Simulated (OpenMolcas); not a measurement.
# A OpenMolcas job on SO3 (sulfur trioxide)

Aim: the excited states of SO3 (sulfur trioxide).

The calculation is run with OpenMolcas 26.06.

**What is known from experiment.**

Sulfur trioxide, SO₃, free molecule

The free SO₃ molecule is planar with D₃h symmetry, its three equivalent S–O bonds having strong multiple-bond character and a length of 1.4198 Å from infrared spectroscopy, a compiled value [8]. Removing one oxygen atom to leave SO₂ takes 342.7 kJ/mol in a reference compilation [7]. A static well depth exceeds the zero-kelvin dissociation energy by roughly 14 kJ/mol, the zero-point energy lost when the bond breaks.

For formation of the gas from the elements, reference works give enthalpies of −94.6 kcal/mol at 298.16 K [1], −94.39 kcal/mol at 298.15 K [2] and −395.4 kJ/mol [3]; these agree to within about 1 kJ/mol. The compiled standard molar entropy of the gas is 256.65 J/(mol K) at 298.15 K [4].

The electrons are firmly held, with a compiled first ionisation energy of 12.82 eV [6]. The oxygen atoms are only weakly basic: the compiled proton affinity is 588.3 kJ/mol [5], well below that of water.

The asymmetric stretch ν₃ is represented by an infrared band at 1396 cm⁻¹, assigned to SO₃ in an SO₂-containing mixed ice irradiated with soft X-rays at 50 K [9]. The same table also lists the band for unirradiated ice at 90 K [9], which makes its assignment to an irradiation product uncertain. It belongs in any case to a molecule in ice, and is a poor reference for the free molecule.

Sources

[1] a printed reference work, on thermodynamic properties and molecular dipole moments tables
[2] a printed reference work, on heats and free energies of formation of compounds
[3] a printed reference work, on standard thermodynamic properties of inorganic and organic substances
[4] a printed reference work, on thermochemical data of inorganic oxides and sulfates
[5] a printed reference work, on gas-phase proton affinities of small molecules
[6] a printed reference work, on ionisation energies of gas-phase atoms and small molecules
[7] a printed reference work, on melting points, boiling points and bond dissociation energies
[8] a printed reference work, on gas-phase molecular structures of inorganic molecules
[9] "The effect of broadband soft X-rays in SO2-containing ices: Implication on the photochemistry of ices towards young stellar objects" (2015, arXiv:1509.00237)

This is context; the session makes no direct comparison.

## (1) The system as given

The species is SO3 (4 atoms), meant as a singlet with charge 0. SMILES: `O=S(=O)=O`. The shape is that of a GFN2-xTB optimisation.

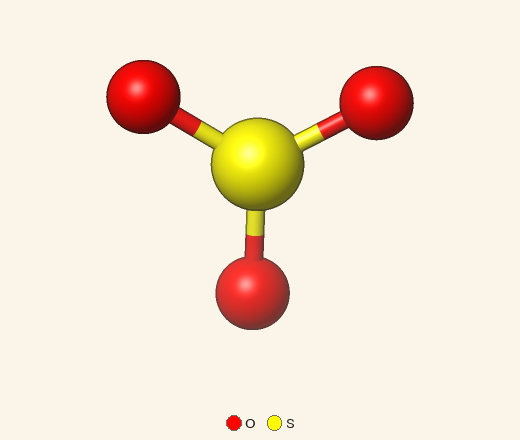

Viewed from a chosen angle; oxygen red, sulfur yellow.

## (2) The run

coord.xyz reads:

```xyz
4

O     -1.120230    -0.683760     0.536200
S      0.000050    -0.000150    -0.000380
O      1.307630    -0.327510     0.440320
O     -0.187450     1.011420    -0.976150
```

step16.inp reads:

```
* O3S CASPT2
>>> EXPORT MOLCAS_PRINT=2
&GATEWAY
Coord=coord.xyz
Basis=6-31G**
Group=NoSym
&SEWARD
&RASSCF
FileOrb=$CurrDir/step2.RasOrb
Spin=1
Nactel=7 0 0
Inactive=16
Ras2=8
CIRoot=3 3 1
OrbListing=Nothing
&CASPT2
Multistate=all
```

Launch:

```bash
$ export MOLCAS_MEM=1860
$ pymolcas step16.inp > step16.log
```

The log of the run:

```text
--- Start Module: gateway ---

                                              &GATEWAY

                       available to each process: 1.9 GB of memory, 1 thread

++    Symmetry information:
      ---------------------

                    Character Table for C1

                             E
                    a        1  x, y, xy, Rz, z, xz, Ry, yz, Rx, I
--

++    Basis set information:
      ----------------------

      Basis set label: O.6-31G**.........

      Electronic valence basis set:
      ------------------
      Associated Effective Charge   8.000000 au
      Associated Actual Charge      8.000000 au
      Nuclear Model: Point charge

      Shell  nPrim  nBasis  Cartesian Spherical Contaminant
         s      10       3        X
         p       4       2        X
         d       1       1        X

      Basis set label: S.6-31G**.........

      Electronic valence basis set:
      ------------------
      Associated Effective Charge  16.000000 au
      Associated Actual Charge     16.000000 au
      Nuclear Model: Point charge

      Shell  nPrim  nBasis  Cartesian Spherical Contaminant
         s      16       4        X
         p      10       3        X
         d       1       1        X

      Basis set label: O.6-31G**.........

[... 62 lines left out ...]
                       available to each process: 1.9 GB of memory, 1 thread

               SEWARD will generate:
                  Multipole Moment integrals up to order  2
                  Kinetic Energy integrals
                  Nuclear Attraction integrals (point charge)
                  One-Electron Hamiltonian integrals
                  Velocity integrals
                  Orbital angular momentum around (  0.0000  -0.0001  -0.0001 )
                  Velocity quadrupole around (  0.0000  -0.0001  -0.0001 )
                  Two-Electron Repulsion integrals

                   Integrals are discarded if absolute value <: 1.00E-14
                   Integral cutoff threshold is set to       <: 1.00E-16

            Nuclear Potential Energy            184.67444338 au

      Basis set specifications :
      Symmetry species         a
      Basis functions           64

--- Stop Module: seward /rc=_RC_ALL_IS_WELL_ ---
--- Module seward spent 1 second ---

--- Start Module: rasscf ---

                                              &RASSCF

                       available to each process: 1.9 GB of memory, 1 thread

 ******************** ERROR *********************
 ###############################################################################
 ###    ERROR: No such wave function.                                        ###
 ###############################################################################
 The following combined specifications are wrong.
 Nr of active electrons NACTEL=   7
 Nr of active orbitals     NAC=   8
 Spin degeneracy         ISPIN=   1
 There can be no such wave function.
 ************************************************
--- Stop Module: rasscf /rc=_RC_INPUT_ERROR_ ---

.####################.
.# User input error #.
.####################.

    Timing: Wall=1.51 User=1.17 System=0.32
```

Run time: 1.7 s. Hardware: 1 thread of Arm Neoverse V1, shared host; peak memory 0.4 GiB.

## (3) What went wrong

The program broke off before the end.

The telling line is `ERROR: No such wave function.`. What is wrong: wrong electron count.
